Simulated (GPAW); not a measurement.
# CdTe (F-43m) in GPAW: further runs, part 2 of 2

GPAW 26.7.0.

**3. Equation of state, RPBE+D3**

run.py reads:

```python
from ase.calculators.mixing import SumCalculator
from ase.eos import EquationOfState
from ase.io import Trajectory, read
from ase.units import GPa
from dftd3.ase import DFTD3
from gpaw import GPAW, PW

atoms = read('POSCAR')

traj = Trajectory('eos.traj', 'w')
volumes, energies = [], []
for x in [0.94, 0.96, 0.98, 1.0, 1.02, 1.04, 1.06]:
    a = atoms.copy()
    a.set_cell(atoms.cell * x**(1 / 3), scale_atoms=True)
    calc = GPAW(mode=PW(600),
                xc='RPBE',
                kpts={'size': (6, 6, 6), 'gamma': True},
                occupations={'name': 'fermi-dirac', 'width': 0.05},
                nbands=18,
                convergence={'density': 1e-05, 'energy': 1e-05},
                maxiter=150,
                txt=f'eos-{x:.2f}.txt')
    a.calc = SumCalculator([calc, DFTD3(method='rpbe', damping='d3zero')])
    energies.append(a.get_potential_energy())
    volumes.append(a.get_volume())
    p = -a.get_stress()[:3].mean() / GPa
    calc.write(f'eos-{x:.2f}.gpw')
    traj.write(a)
    print(f'{x:.2f} {volumes[-1]:10.4f} A^3 {energies[-1]:14.6f} eV {p:9.3f} GPa', flush=True)

v0, e0, B = EquationOfState(volumes, energies, eos='birchmurnaghan').fit()
print(f'V0 = {v0:.4f} A^3, E0 = {e0:.6f} eV, B0 = {B / GPa:.2f} GPa')
```

POSCAR reads:

```
CdTe
1.0
    0.0000000000      3.2050000000      3.2050000000
    3.2050000000      0.0000000000      3.2050000000
    3.2050000000      3.2050000000      0.0000000000
Te Cd
1 1
Direct
    0.7500000000      0.7500000000      0.7500000000
    0.0000000000      0.0000000000      0.0000000000
```

Potentials or basis: the program's PAW data sets (release 1.2.1) made for this functional, pw.

On the command line:

```
$ OMP_NUM_THREADS=1 python run.py
```

Run time: 1.7 min. Hardware: 1 thread of Arm Neoverse V1, shared host; peak memory 0.24 GiB.

It converged, with:

```
Equilibrium volume : 35.43 Å³/atom (rough: see the caveat)
Bulk modulus       : 34 GPa (rough)
```

Energy against volume, from the lowest point:
```tsv
volume (Å³/atom)	energy (meV/atom)
30.947	77.41
31.605	53.69
32.263	34.96
32.922	20.68
33.580	10.38
34.239	3.62
34.897	0.00
```

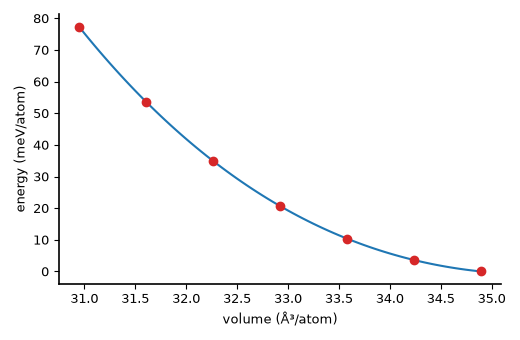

The points and the Birch-Murnaghan fit.

Caveat: the fit and the pressures disagree, or the minimum lies at the end of the range. Spin-orbit coupling is left out, which matters for the levels of Te.

**4. Equation of state, optB88-vdW**

run.py reads:

```python
from ase.eos import EquationOfState
from ase.io import Trajectory, read
from ase.units import GPa
from gpaw import GPAW, PW

atoms = read('POSCAR')

traj = Trajectory('eos.traj', 'w')
volumes, energies = [], []
for x in [0.94, 0.96, 0.98, 1.0, 1.02, 1.04, 1.06]:
    a = atoms.copy()
    a.set_cell(atoms.cell * x**(1 / 3), scale_atoms=True)
    calc = GPAW(mode=PW(600),
                xc={'name': 'optB88-vdW', 'backend': 'libvdwxc'},
                kpts={'size': (6, 6, 6), 'gamma': True},
                occupations={'name': 'fermi-dirac', 'width': 0.05},
                nbands=18,
                convergence={'density': 1e-05, 'energy': 1e-05},
                maxiter=150,
                legacy_gpaw=True,
                txt=f'eos-{x:.2f}.txt')
    a.calc = calc
    energies.append(a.get_potential_energy(force_consistent=True))
    volumes.append(a.get_volume())
    calc.write(f'eos-{x:.2f}.gpw')
    traj.write(a)
    print(f'{x:.2f} {volumes[-1]:10.4f} A^3 {energies[-1]:14.6f} eV', flush=True)

v0, e0, B = EquationOfState(volumes, energies, eos='birchmurnaghan').fit()
print(f'V0 = {v0:.4f} A^3, E0 = {e0:.6f} eV, B0 = {B / GPa:.2f} GPa')
```

POSCAR is that of step 3.

Potentials or basis: GPAW PAW data sets (gpaw-data 1.2.1), pw.

On the command line:

```
$ OMP_NUM_THREADS=1 python run.py
```

Run time: 99 s. Hardware: 1 thread of Arm Neoverse V1, shared host; peak memory 0.23 GiB.

It converged, with:

| Property | Result |
| --- | --- |
| Equilibrium volume | 35.88 Å³/atom (rough: see the caveat) |
| Bulk modulus | 37 GPa (rough) |

Energy against volume, from the lowest point:
| volume (Å³/atom) | energy (meV/atom) |
| --- | --- |
| 30.947 | 101.89 |
| 31.605 | 72.56 |
| 32.263 | 48.88 |
| 32.922 | 30.27 |
| 33.580 | 16.22 |
| 34.239 | 6.29 |
| 34.897 | 0.00 |

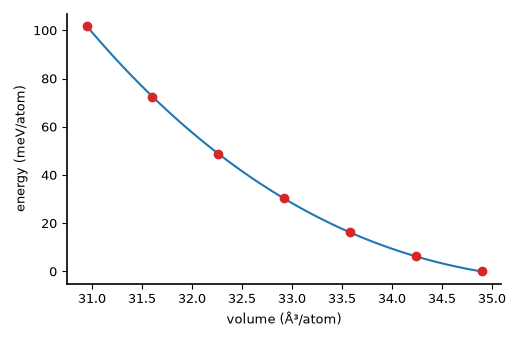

Energy against volume with the fitted curve.

Caveat: the fit and the pressures disagree, or the minimum lies at the end of the range; the PAW data sets were made with another functional, which shifts forces and pressure a little.

**5. Single point, GLLB-SC**

run.py reads:

```python
from ase.dft.bandgap import bandgap
from ase.io import read, write
from gpaw import GPAW, PW

atoms = read('CdTe.xyz')

calc = GPAW(mode=PW(400),
            xc='GLLBSC',
            kpts={'size': (6, 6, 6), 'gamma': True},
            occupations={'name': 'fermi-dirac', 'width': 0.05},
            nbands=18,
            convergence={'density': 1e-05, 'energy': 1e-05},
            maxiter=80,
            txt='gpaw.txt')
atoms.calc = calc
energy = atoms.get_potential_energy()
calc.write('gs.gpw')
write('result.traj', atoms)
print('Fermi level:', round(calc.get_fermi_level(), 4), 'eV')
print(f'Gap: {bandgap(calc)[0]:.4f} eV, direct: {bandgap(calc, direct=True)[0]:.4f} eV')
```

CdTe.xyz reads:

```xyz
2
Lattice="0.0000000000 3.2050000000 3.2050000000 3.2050000000 0.0000000000 3.2050000000 3.2050000000 3.2050000000 0.0000000000" Properties=species:S:1:pos:R:3 pbc="T T T"
Te     4.8075000000      4.8075000000      4.8075000000
Cd     0.0000000000      0.0000000000      0.0000000000
```

Potentials or basis: the program's PAW data sets (release 1.2.1) made for this functional, pw.

On the command line:

```
$ OMP_NUM_THREADS=1 python run.py
```

gpaw.txt:

```text
___ ___ ___ _ _ _
 |   |   |_  | | | |
 | | | | | . | | | |
 |__ |  _|___|_____|  26.7.0
 |___|_|

Input parameters:
  convergence: {density: 1e-05,
                energy: 1e-05}
  kpts: {gamma: True,
         size: (6, 6, 6)}
  maxiter: 80
  mode: {ecut: 400.0,
         name: pw}
  nbands: 18
  occupations: {name: fermi-dirac,
                width: 0.05}
  xc: GLLBSC

System changes: positions, numbers, cell, pbc, initial_charges, initial_magmoms

Initialize ...

species:
  Te:
    name:    Tellurium
    Z:       52.0
    valence: 6
    core:    46
    charge:  0.0  # [|e|]
    compensation charges:
      type: gauss
      rc: 0.36  # [Å]
      lmax: 2
    cutoffs:
      filter: 2.09  # [Å]
      core: 3.17  # [Å]
    projectors
    | kind |    occ | energy [eV] | rcut [Å] |
    |------|--------|-------------|----------|
    |   5s |  2.000 |     -17.259 |    1.180 |
    |   5p |  4.000 |      -8.515 |    1.196 |
    |    s |        |       9.952 |    1.180 |
    |    p |        |      18.697 |    1.196 |
    |    d |        |       0.000 |    1.238 |

    Using partial waves for Te as LCAO basis

  Cd:
    name:    Cadmium
    Z:       48.0
    valence: 12
    core:    36
    charge:  0.0  # [|e|]
    compensation charges:
      type: gauss
      rc: 0.38  # [Å]
      lmax: 2
    cutoffs:
      filter: 2.12  # [Å]
[... 97 lines left out ...]
  |  1.000 | SCREENING  | GGA_X_PBE_SOL with 2 nearest neighbor stencil |
  |  1.000 | RESPONSE   | eps=0.0500 eV                                 |
  |  1.000 | XC         | GGA_C_PBE_SOL with 2 nearest neighbor stencil |
  -----------------------------------------------------------------------

Number of atoms: 2
Number of atomic orbitals: 13
Number of bands in calculation: 18
Number of valence electrons: 18
Bands to converge: occupied

... initialized

Initializing position-dependent things.

Density initialized from atomic densities
Creating initial wave functions:
  13 bands from LCAO basis set
  5 bands from random numbers

                      Te

       Cd

Atomic positions and initial magnetic moments

Positions:
   0 Te     4.807500    4.807500    4.807500    ( 0.0000,  0.0000,  0.0000)
   1 Cd     0.000000    0.000000    0.000000    ( 0.0000,  0.0000,  0.0000)

Unit cell:
           periodic     x           y           z      points  spacing
  1. axis:    yes    0.000000    3.205000    3.205000    21     0.1762
  2. axis:    yes    3.205000    0.000000    3.205000    21     0.1762
  3. axis:    yes    3.205000    3.205000    0.000000    21     0.1762

  Lengths:   4.532554   4.532554   4.532554
  Angles:   60.000000  60.000000  60.000000

Effective grid spacing dv^(1/3) = 0.1923

iter:   1    -5.439034
iter:   2    -5.570744   -1.00  -1.31
iter:   3    -5.469188   -1.47  -1.16
iter:   4    -5.819571   -1.78  -1.44
iter:   5    -5.628951   -1.71  -1.36
iter:   6    -5.803495   -2.79  -1.81
iter:   7    -5.657351   -2.00  -1.75
iter:   8    -5.637163   -2.72  -1.67
iter:   9    -5.640579   -3.35  -1.78
iter:  10    -5.651392   -3.84  -2.22
iter:  11    -5.650351   -5.02  -2.86
iter:  12    -5.653316   -4.65  -2.86
iter:  13    -5.652141   -5.82  -3.61
iter:  14    -5.649677   -6.52  -3.70
iter:  15    -5.647656   -6.74  -3.81
iter:  16    -5.648112   -7.42c -4.20
iter:  17    -5.647820   -8.04c -4.66
iter:  18    -5.647858   -8.62c -4.96
iter:  19    -5.647810c  -9.02c -5.12c

Converged after 19 iterations.

Dipole moment: (4.559120, 4.559120, 4.559120) |e|*Ang

Energy contributions relative to reference atoms: (reference = -336813.756681)

Kinetic:        +55.497400
Potential:      -49.649280
External:        +0.000000
XC:             -10.900969
Entropy (-ST):   -0.000000
Local:           -0.594961
SIC:             +0.000000
--------------------------
Free energy:     -5.647810
Extrapolated:    -5.647810

GLLBSC response reference energy: 3.16299 eV (from HOMO)

Showing only first 2 kpts
 Kpt  Band  Eigenvalues  Occupancy
  0     7      3.16294    1.99999
  0     8      3.16294    1.99999
  0     9      4.31324    0.00004
  0    10      7.90003    0.00000

  1     7      2.54341    2.00000
  1     8      2.54341    2.00000
  1     9      5.93159    0.00000
  1    10      7.03200    0.00000

Fermi level: 3.76689

Gap: 1.150 eV
Transition (v -> c):
  (s=0, k=0, n=8, [0.00, 0.00, 0.00]) -> (s=0, k=0, n=9, [0.00, 0.00, 0.00])
No difference between direct/indirect transitions
Writing to gs.gpw (mode='')
```

It took 11 s on 1 thread of AMD EPYC 7R13 (Zen 3), shared host; peak memory 0.15 GiB.

The run converged, but some of its settings lie outside the range that counts as converged, so its numbers aren't taken as properties of the crystal.

Results:

```yaml
Band_gap_on_the_k_mesh_Kohn-Sham_part_alone: 1.15 eV, direct
```

Caveat: a model potential gives levels but no total energy; spin-orbit coupling is left out, which moves the levels of the heavy elements.

**6. Comparison with measurements**

Step 2. A measured gap of CdTe is 1.607 eV (0 K; a printed reference work, data compilation); the calculated 0.28 eV misses it by -1.32 eV. So large a miss can be the level of theory's own, or it may mean another phase, state or a wrong row. The value is that of LDA, without temperature or zero-point motion. Semilocal functionals fall short of measured gaps as a rule.
